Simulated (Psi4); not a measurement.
**CH3F (fluoromethane): M06-2X/cc-pVDZ (ints tolerance 1e-06, sweep point 3)**

What is the vertical singlet–triplet gap of CH3F (fluoromethane) at M06-2X/cc-pVDZ (ints tolerance 1e-06, sweep point 3)? Input form: a Python script.

The results are computed with Psi4 1.11.

4 further runs of the same task are left out: 4 set aside as unsound or not needed.

**Experimental background.**

The species is fluoromethane, a symmetric top of C₃ᵥ symmetry, and most of the values are compiled ones from reference works. The compiled geometry has a C–F bond of 1.383 Å, a C–H bond of 1.100 Å and an H–C–H angle of 110.6° [6]; a rounded C–F length of 139 pm is also tabulated [10]. Hard X-ray diffraction on the fluid near and above its critical point gave a C–F distance of 1.416 ± 0.008 Å, independent of density [9]. This distance, called an equilibrium one in the source, comes from a Debye-equation fit with a separate displacement parameter [9]. It exceeds the compiled 1.383 Å by 0.033 Å, about four times its stated uncertainty, and is unusually long for this molecule, so it is a poor reference for the free-molecule geometry. The rotational constant B, perpendicular to the symmetry axis, is 25536.12 MHz [8]. An older microwave value of 0.851204 cm⁻¹ [7] is about 0.07% lower on conversion; the former is preferred because it matches the well-established ground-state constant.

The C–F stretch ν₃ of the isolated monomer lies at 1048.6 cm⁻¹ in the infrared [13]. An older compiled value puts the CH₃ deformation ν₂ at 1468 cm⁻¹ [14], but this figure is closer to the degenerate deformation ν₅, which lies slightly above ν₂, so the assignment is doubtful. The electric dipole moment is given as 6.19 × 10⁻³⁰ C m [1], 1.85 D [2] and 1.858 D [3], which agree to within 0.01 D. The mean static polarisability, from the dielectric constant, is 3.30 × 10⁻⁴⁰ C² m² J⁻¹ [1].

Photoelectron spectroscopy gives an adiabatic ionisation energy of 12.54 eV and a vertical one of 13.05 eV for the 2e orbital [4]; another compilation has 12.47 eV for the first ionisation energy [5]. The vertical value is the one to set beside a calculation at the fixed geometry of the neutral molecule. Core-level binding energies from X-ray photoelectron spectroscopy are 293.6 ± 0.2 eV for C 1s and 692.4 ± 0.2 eV for F 1s [11]. The proton affinity is 598.9 kJ/mol [12], and the C–F bond strength, for dissociation into CH₃ and F, is 460 kJ/mol [10]. Relative to a static calculation, anharmonicity lowers the C–F stretch by roughly 20–30 cm⁻¹, zero-point energy lowers the bond strength by roughly 25 kJ/mol, and the dielectric polarisability includes a positive vibrational part beyond the electronic one.

The compiled ¹H NMR shifts of the methyl protons are 4.26 ppm [18], 4.3 ppm [17] and 4.5 ppm [16], and the geminal ²J(H–H) coupling is −9.6 Hz [15]; these are suited only to coarse comparison.

Sources

[1] a printed reference work, on molecular polarisabilities and hyperpolarisabilities of small molecules
[2] a printed reference work, on gas-phase electric dipole moments of small molecules
[3] a printed reference work, on permittivity and dipole moments of gases
[4] a printed reference work, on ionization energies of small gas-phase molecules
[5] a printed reference work, on gas-phase proton affinities and ionisation energies
[6] a printed reference work, on calculated and experimental geometries of small molecules
[7] a printed reference work, on microwave rotational spectroscopy of symmetric top molecules
[8] a printed reference work, on rotational energy levels of symmetric rotor molecules
[9] "The structure of fluid trifluoromethane and methylfluoride" (2000, arXiv:cond-mat/0006157)
[10] a printed reference work, on naming, properties and preparation of alkyl halides
[11] a printed reference work, on core-level binding energies of small gas molecules
[12] a printed reference work, on gas-phase proton affinities of small molecules
[13] a printed reference work, on infrared predissociation spectroscopy of size-selected molecular clusters
[14] a printed reference work, on photoelectron spectra of fluoromethanes and halogenated ethane
[15] a printed reference work, on geminal proton coupling constants in NMR spectroscopy
[16] a printed reference work, on proton NMR chemical shifts of organic groups
[17] a printed reference work, on proton NMR shifts, units and azeotrope tables
[18] a printed reference work, on proton NMR chemical shifts and substituent effects

This is context; the session makes no direct comparison.

## (1) The molecule

CH3F has 5 atoms, charge 0, and is taken as a singlet. As SMILES, `CF`. The shape is that of a PBE0-D4/def2-TZVP optimisation.

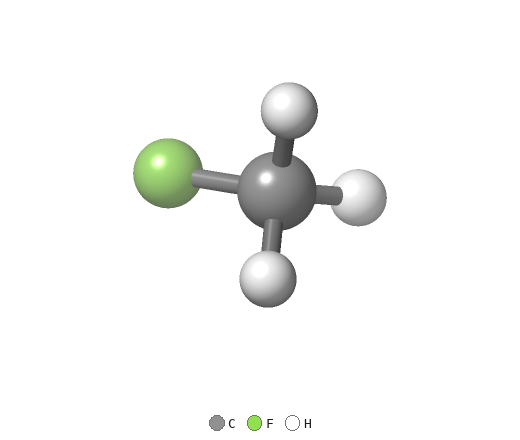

Viewed from a chosen angle; carbon grey, fluorine green, hydrogen white.

## (2) A single-point energy at M06-2X/cc-pVDZ (ints tolerance 1e-06, sweep point 3)

run.py reads:

```python
import psi4

psi4.set_memory(1600000000)
psi4.set_num_threads(1)
psi4.set_output_file('psi4.out', False)

molecule = psi4.geometry("""
0 1
C     -0.050700     0.032900     0.007800
F      1.094100    -0.710500    -0.168600
H     -0.918700    -0.626900    -0.058000
H     -0.104800     0.796000    -0.772000
H     -0.019800     0.508500     0.990700
symmetry c1
""")

options = {'basis': 'cc-pVDZ', 'puream': True, 'scf_type': 'direct', 'dft_radial_points': 99, 'dft_spherical_points': 590, 'ints_tolerance': 1e-06, 'maxiter': 60}
psi4.set_options(options)

result = psi4.energy('m06-2x', molecule=molecule)
print(f'total energy {result:.8f} hartree = {result * 27.211386:.5f} eV')
for k, v in sorted(psi4.core.scalar_variables().items()):
    print(f'{k:45s} {v:18.10f}')
```

On the command line:

```bash
python run.py
```

psi4.out:

```text
[...]
  Running in c1 symmetry.
[...]
  Nuclear repulsion =   37.451250055602642
[...]
  Multiplicity = 1
[...]
  Nalpha       = 9
  Nbeta        = 9
[...]
    Number of basis functions: 43
[...]
   @DF-RKS iter   1:  -139.63857762858564   -3.95287e-01   6.95951e-03 ADIIS/DIIS
[...]
   @RKS iter  10:  -139.68314650335293   -1.07565e-09   4.56770e-07 DIIS
[...]
    Orbital Energies [Eh]
    ---------------------
    Doubly Occupied:
       1A    -25.223505     2A    -10.614128     3A     -1.322165
       4A     -0.790397     5A     -0.558919     6A     -0.558904
       7A     -0.554849     8A     -0.412163     9A     -0.412148
[...]
  @RKS Final Energy:  -139.68314650335293
   => Energetics <=
    Nuclear Repulsion Energy =             37.4512500556026424
    One-Electron Energy =                -266.6456024212475313
    Two-Electron Energy =                  97.6635477736030566
    DFT Exchange-Correlation Energy =      -8.1523419113111082
    Empirical Dispersion Energy =           0.0000000000000000
    VV10 Nonlocal Energy =                  0.0000000000000000
    Total Energy =                       -139.6831465033529298
[...]
 Multipole Moments:
 ------------------------------------------------------------------------------------
     Multipole            Electronic (a.u.)      Nuclear  (a.u.)        Total (a.u.)
 ------------------------------------------------------------------------------------
 L = 1.  Multiply by 2.5417464519 to convert [e a0] to [Debye]
 Dipole X            :          2.4750117           -3.0609235           -0.5859118
 Dipole Y            :         -1.6073761            1.9878344            0.3804583
 Dipole Z            :         -0.3813492            0.4716312            0.0902820
 Magnitude           :                                                    0.7044090
[...]
```

The script printed:

```text
total energy -139.68314650 hartree = -3800.97202 eV
CURRENT ENERGY                                   -139.6831465034
CURRENT REFERENCE ENERGY                         -139.6831465034
DD SOLVATION ENERGY                                 0.0000000000
DFT FUNCTIONAL TOTAL ENERGY                      -139.6831465034
DFT TOTAL ENERGY                                 -139.6831465034
DFT VV10 ENERGY                                     0.0000000000
DFT XC ENERGY                                      -8.1523419113
GRID ELECTRONS ALPHA                                8.9999999931
GRID ELECTRONS BETA                                 8.9999999931
GRID ELECTRONS TOTAL                               17.9999999863
NUCLEAR REPULSION ENERGY                           37.4512500556
ONE-ELECTRON ENERGY                              -266.6456024212
PCM POLARIZATION ENERGY                             0.0000000000
PE ENERGY                                           0.0000000000
SCF ITERATION ENERGY                             -139.6831465034
SCF ITERATIONS                                     10.0000000000
SCF TOTAL ENERGY                                 -139.6831465034
TWO-ELECTRON ENERGY                                97.6635477736
XC GRID RADIAL POINTS                              99.0000000000
XC GRID SPHERICAL POINTS                          590.0000000000
XC GRID TOTAL POINTS                           280444.0000000000
```

Run time: 13 s. Hardware: 1 thread of Intel Xeon Platinum 8259CL at 2.50GHz (Skylake/Cascade Lake), shared host; peak memory 1.1 GiB.

## (3) The triplet

run.py reads:

```python
import psi4

psi4.set_memory('1600 MB')
psi4.set_num_threads(1)
psi4.set_output_file('output.dat', False)

mol = psi4.geometry("""
0 3
C     -0.050700     0.032900     0.007800
F      1.094100    -0.710500    -0.168600
H     -0.918700    -0.626900    -0.058000
H     -0.104800     0.796000    -0.772000
H     -0.019800     0.508500     0.990700
symmetry c1
""")

psi4.set_options({
    'reference': 'uks',
    'puream': True,
    'scf_type': 'direct',
    'dft_radial_points': 99,
    'dft_spherical_points': 590,
    'ints_tolerance': 1e-06,
    'maxiter': 150,
})

e_tot, wfn = psi4.energy("m06-2x/cc-pVDZ", return_wfn=True)
print(f'total energy {e_tot:.8f} hartree = {e_tot * 27.211386:.5f} eV')
```

On the command line:

```bash
python run.py
```

output.dat:

```text
[...]
  Running in c1 symmetry.
[...]
  Nuclear repulsion =   37.451250055602642
[...]
  Multiplicity = 3
[...]
  Nalpha       = 10
  Nbeta        = 8
[...]
    Number of basis functions: 43
[...]
   @DF-UKS iter   1:  -139.24365643020283   -3.66028e-04   8.00564e-03 ADIIS/DIIS
[...]
   @UKS iter  53:  -139.30935897557907   -4.79466e-09   9.50213e-07 DIIS
[...]
   @S^2 Observed:                2.005340450E+00
[...]
    Orbital Energies [Eh]
    ---------------------
    Alpha Occupied:
       1A    -25.345118     2A    -10.606631     3A     -1.440001
       4A     -0.837590     5A     -0.664448     6A     -0.646975
       7A     -0.622848     8A     -0.491928     9A     -0.456204
      10A     -0.044457
    Alpha Virtual:
      11A      0.121182    12A      0.169804    13A      0.179118
      14A      0.451059    15A      0.464360    16A      0.501467
      17A      0.646190    18A      0.671441    19A      0.673937
      20A      0.939237    21A      0.946404    22A      0.954265
      23A      1.159223    24A      1.288938    25A      1.318682
[...]
  @UKS Final Energy:  -139.30935897557907
   => Energetics <=
    Nuclear Repulsion Energy =             37.4512500556026424
    One-Electron Energy =                -265.4728461369417118
    Two-Electron Energy =                  96.8161702783091442
    DFT Exchange-Correlation Energy =      -8.1039331725491479
    Empirical Dispersion Energy =           0.0000000000000000
    VV10 Nonlocal Energy =                  0.0000000000000000
    Total Energy =                       -139.3093589755790731
[...]
 Multipole Moments:
 ------------------------------------------------------------------------------------
     Multipole            Electronic (a.u.)      Nuclear  (a.u.)        Total (a.u.)
 ------------------------------------------------------------------------------------
 L = 1.  Multiply by 2.5417464519 to convert [e a0] to [Debye]
 Dipole X            :          2.7720303           -3.0609235           -0.2888932
 Dipole Y            :         -1.6992638            1.9878344            0.2885706
 Dipole Z            :         -0.5278227            0.4716312           -0.0561915
 Magnitude           :                                                    0.4121769
[...]
```

On the terminal:

```text
total energy -139.30935898 hartree = -3790.80074 eV
```

Wall time 71 s (1 thread of Intel Xeon Platinum 8259CL at 2.50GHz (Skylake/Cascade Lake), shared host); peak memory 1.1 GiB.

## (4) Outcome

Level: M06-2X/cc-pVDZ (ints tolerance 1e-06, sweep point 3).

| quantity | value |
| --- | --- |
| singlet: total energy | -139.68315 Eh |
| singlet: dipole moment | 1.79 D |
| singlet: HOMO energy | -11.22 eV |
| singlet: LUMO energy | 3.12 eV |
| singlet: HOMO–LUMO gap | 14.33 eV |
| triplet: total energy | -139.30936 Eh |
| triplet: dipole moment | 1.05 D |
| triplet: HOMO energy (highest over α and β) | -1.21 eV |
| triplet: ⟨S²⟩ | 2.005 |
| vertical energy of the triplet above the singlet | 10.171 eV |

**Reading.** At this shape the triplet lies 10.17 eV (981 kJ/mol) above the singlet.
